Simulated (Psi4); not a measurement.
**HO2 (hydroperoxy): UTPSSh/def2-TZVPPD**

What is the vertical electron affinity of HO2 (hydroperoxy) at UTPSSh/def2-TZVPPD? 

The calculation is run with Psi4 1.11.

**What is known from experiment.**

Laser magnetic resonance on the gaseous radical gives the rotational constants. An early determination, taken from a reference work, has A = 20.358 ± 0.003 cm⁻¹, B = 1.1179 ± 0.0008 cm⁻¹ and C = 1.0567 ± 0.0005 cm⁻¹ [3].

Matrix-isolation spectroscopy gives the vibrational fundamentals. A reference work lists the O–H stretch at 3414 cm⁻¹, the bend at 1389 cm⁻¹ and the O–O stretch at 1101 cm⁻¹ [8]. Infrared spectra of carbon-doped solid argon at 10 K, irradiated with vacuum-ultraviolet light, show a band at 1388.5 cm⁻¹ that is assigned to HOO and labelled ν₁ [7]. Its position is that of the bend, usually numbered ν₂. The O–H stretch needs the most care in a comparison: a harmonic calculation on the free molecule should lie higher by roughly 250 cm⁻¹, mostly through anharmonicity, with a matrix shift of some 20 cm⁻¹ included.

Electron spectroscopy of the gas gives a vertical ionisation energy of 11.5 eV for the outermost valence shell [1]. Another reference work gives a first ionisation energy of 11.35 ± 0.01 eV [2]. The lower figure is what would be expected of an adiabatic threshold, so the two need not conflict.

Thermochemical compilations give the enthalpy of formation of the gas from the elements. One evaluation has 15.2 kJ/mol at 0 K and 12.3 kJ/mol at 298 K [4]. An older 298 K value of 13.8 ± 3.3 kJ/mol [6] agrees with the latter within its uncertainty, whereas another old value, 22.2 ± 8 kJ/mol [5], is too high. Zero-point motion raises the 0 K enthalpy by roughly 15 kJ/mol over a purely electronic reaction energy, because the radical holds more zero-point energy than the H₂ and O₂ from which it is formed.

Sources

[1] a printed reference work, on molecular photoionization in astrophysics and aeronomy
[2] a printed reference work, on ionisation energies of gas-phase atoms and small molecules
[3] a printed reference work, on laser magnetic resonance spectra of gaseous free radicals
[4] a printed reference work, on gas-phase enthalpies of formation of atmospheric species
[5] a printed reference work, on heats of formation of free radicals
[6] a printed reference work, on standard thermodynamic properties of minerals and gases
[7] "Laboratory experiments on the low temperature formation of carbonaceous grains in the ISM" (2017, arXiv:1710.08445)
[8] a printed reference work, on vibrational frequencies of small inorganic molecules

This is context; the session makes no direct comparison.

**1. The molecule**

The species is HO2 (3 atoms), meant as a doublet with charge 0. SMILES: `[O]O`. Geometry: relaxed at PBE0-D4/def2-TZVP.

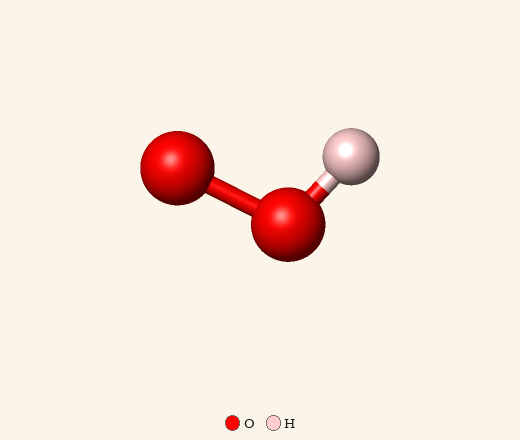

Viewed from a chosen angle; oxygen red, hydrogen pink.

**2. Energy and forces at UTPSSh/def2-TZVPPD**

Input file job.in:

```
memory 2200 mb

molecule mol {
  0 2
  O
  O 1 1.308727
  H 2 0.97492 1 105.80222
  symmetry c1
}

set {
  basis                def2-TZVPPD
  reference            uks
  puream               true
  e_convergence        1e-09
  d_convergence        1e-08
  scf_type             pk
  dft_radial_points    99
  dft_spherical_points 590
  maxiter              100
}

result, w = gradient("tpssh", return_wfn=True)
print_variables()
```

The run is started by

```sh
$ psi4 job.in job.out -n 1
```

job.out, shortened:

```text
[...]
  Running in c1 symmetry.
[...]
  Nuclear repulsion =   32.530561813267639
[...]
  Multiplicity = 2
[...]
  Nalpha       = 9
  Nbeta        = 8
[...]
    Number of basis functions: 97
[...]
   @UKS iter   1:  -150.91679615069333   -3.20492e-01   4.18007e-03 ADIIS/DIIS
[...]
   @UKS iter  12:  -150.97745782999752   -1.56319e-12   3.11376e-09 DIIS
[...]
   @S^2 Observed:                7.538146517E-01
[...]
    Orbital Energies [Eh]
    ---------------------
    Alpha Occupied:
       1A    -19.184102     2A    -19.140806     3A     -1.188736
       4A     -0.856166     5A     -0.552400     6A     -0.484358
       7A     -0.468708     8A     -0.285379     9A     -0.277721
    Alpha Virtual:
      10A     -0.013147    11A      0.035023    12A      0.070945
      13A      0.071891    14A      0.109319    15A      0.113778
      16A      0.120218    17A      0.122924    18A      0.161396
      19A      0.189901    20A      0.236800    21A      0.259910
      22A      0.267873    23A      0.381277    24A      0.397554
      25A      0.399465    26A      0.448767    27A      0.458910
[...]
  @UKS Final Energy:  -150.97745782999752
   => Energetics <=
    Nuclear Repulsion Energy =             32.5305618132676386
    One-Electron Energy =                -271.8391688028553972
    Two-Electron Energy =                 104.1108268796335636
    DFT Exchange-Correlation Energy =     -15.7796777200433471
    Empirical Dispersion Energy =           0.0000000000000000
    VV10 Nonlocal Energy =                  0.0000000000000000
    Total Energy =                       -150.9774578299975190
[...]
 Multipole Moments:
 ------------------------------------------------------------------------------------
     Multipole            Electronic (a.u.)      Nuclear  (a.u.)        Total (a.u.)
 ------------------------------------------------------------------------------------
 L = 1.  Multiply by 2.5417464519 to convert [e a0] to [Debye]
 Dipole X            :         -0.2064946            0.8522822            0.6457876
 Dipole Y            :          0.2630007           -0.8357249           -0.5727242
 Dipole Z            :         -0.0000000            0.0000000           -0.0000000
 Magnitude           :                                                    0.8631654
[...]
  -Total Gradient:
     Atom            X                  Y                   Z
    ------   -----------------  -----------------  -----------------
       1        0.000249994029    -0.018269059509    -0.000000000000
       2        0.003300081681     0.016914880042     0.000000000000
       3       -0.003550602825     0.001354496833    -0.000000000000
[...]
```

Run time: 93 s. Hardware: 1 thread of Intel Xeon at 2.50GHz (Skylake/Cascade Lake), shared host; peak memory 0.96 GiB.

**3. The singlet anion: the energy at TPSSh/def2-TZVPPD**

Input file job.py:

```python
import psi4

psi4.set_memory(2200000000)
psi4.set_num_threads(1)
psi4.core.set_output_file('output.dat', False)

m = psi4.geometry("""
-1 1
O     -0.355150     0.941950    -0.088650
O     -0.244540    -0.359400    -0.172440
H      0.599690    -0.582550     0.261090
units angstrom
symmetry c1
no_reorient
no_com
""")

options = {'basis': 'def2-TZVPPD', 'puream': True, 'e_convergence': 1e-09, 'd_convergence': 1e-08, 'scf_type': 'pk', 'dft_radial_points': 99, 'dft_spherical_points': 590}
psi4.set_options(options)

energy_value, wavefunction = psi4.energy("TPSSH", return_wfn=True)
print(f'TPSSH energy: {energy_value:.10f} Eh')
for k, v in sorted(psi4.core.scalar_variables().items()):
    print(f'{k:45s} {v:18.10f}')
```

The run is started by

```sh
$ python job.py
```

output.dat, shortened:

```text
[...]
  Running in c1 symmetry.
[...]
  Nuclear repulsion =   32.530556905833272
[...]
  Multiplicity = 1
[...]
  Nalpha       = 9
  Nbeta        = 9
[...]
    Number of basis functions: 97
[...]
   @RKS iter   1:  -150.69588832679304   -9.95843e-02   8.48880e-03 ADIIS/DIIS
[...]
   @RKS iter  12:  -150.98511708045160   -3.41061e-13   2.80477e-09 DIIS
[...]
    Orbital Energies [Eh]
    ---------------------
    Doubly Occupied:
       1A    -18.833919     2A    -18.732234     3A     -0.829964
       4A     -0.493100     5A     -0.216265     6A     -0.127810
       7A     -0.111652     8A      0.073772     9A      0.111254
[...]
  @RKS Final Energy:  -150.98511708045160
   => Energetics <=
    Nuclear Repulsion Energy =             32.5305569058332722
    One-Electron Energy =                -277.7365288465135791
    Two-Electron Energy =                 110.2657329421027441
    DFT Exchange-Correlation Energy =     -16.0448780818740353
    Empirical Dispersion Energy =           0.0000000000000000
    VV10 Nonlocal Energy =                  0.0000000000000000
    Total Energy =                       -150.9851170804516016
[...]
 Multipole Moments:
 ------------------------------------------------------------------------------------
     Multipole            Electronic (a.u.)      Nuclear  (a.u.)        Total (a.u.)
 ------------------------------------------------------------------------------------
 L = 1.  Multiply by 2.5417464519 to convert [e a0] to [Debye]
 Dipole X            :          8.9482682           -7.9327490            1.0155192
 Dipole Y            :         -9.1014126            7.7060197           -1.3953929
 Dipole Z            :          3.8506614           -3.4537202            0.3969412
 Magnitude           :                                                    1.7708650
[...]
```

On the terminal:

```text
TPSSH energy: -150.9851170805 Eh
CURRENT ENERGY                                   -150.9851170805
CURRENT REFERENCE ENERGY                         -150.9851170805
DD SOLVATION ENERGY                                 0.0000000000
DFT FUNCTIONAL TOTAL ENERGY                      -150.9851170805
DFT TOTAL ENERGY                                 -150.9851170805
DFT VV10 ENERGY                                     0.0000000000
DFT XC ENERGY                                     -16.0448780819
GRID ELECTRONS ALPHA                                8.9999999911
GRID ELECTRONS BETA                                 8.9999999911
GRID ELECTRONS TOTAL                               17.9999999822
NUCLEAR REPULSION ENERGY                           32.5305569058
ONE-ELECTRON ENERGY                              -277.7365288465
PCM POLARIZATION ENERGY                             0.0000000000
PE ENERGY                                           0.0000000000
SCF ITERATION ENERGY                             -150.9851170805
SCF ITERATIONS                                     12.0000000000
SCF TOTAL ENERGY                                 -150.9851170805
TWO-ELECTRON ENERGY                               110.2657329421
XC GRID RADIAL POINTS                              99.0000000000
XC GRID SPHERICAL POINTS                          590.0000000000
XC GRID TOTAL POINTS                           171927.0000000000
```

Run time: 51 s. Hardware: 1 thread of Intel Xeon at 2.50GHz (Skylake/Cascade Lake), shared host; peak memory 0.94 GiB.

**4. Summary of results**

Level: UTPSSh/def2-TZVPPD.

| quantity | value |
| --- | --- |
| doublet HO2: total energy | -150.97746 Eh |
| doublet HO2: dipole moment | 2.19 D |
| doublet HO2: HOMO energy (highest over α and β) | -7.18 eV |
| doublet HO2: LUMO energy (lowest over α and β) | -3.76 eV |
| doublet HO2: ⟨S²⟩ | 0.754 |
| doublet HO2: largest force on an atom | 0.940 eV/Å |
| singlet anion: total energy | -150.98512 Eh |
| singlet anion: HOMO energy | 3.03 eV |
| singlet anion: LUMO energy | 4.65 eV |
| singlet anion: HOMO–LUMO gap (to an unbound level, set by the basis) | 1.62 eV |
| vertical electron affinity (to the singlet anion) | 0.208 eV |

In words: At fixed nuclei the extra electron is bound by 0.21 eV (4.8 kcal/mol). The largest force (doublet HO2) is 0.94 eV/Å: the shape isn't a stationary point for this species at this level. The HOMO (singlet anion) lies at positive energy, 3.03 eV; only total energies tell whether the electron is bound.
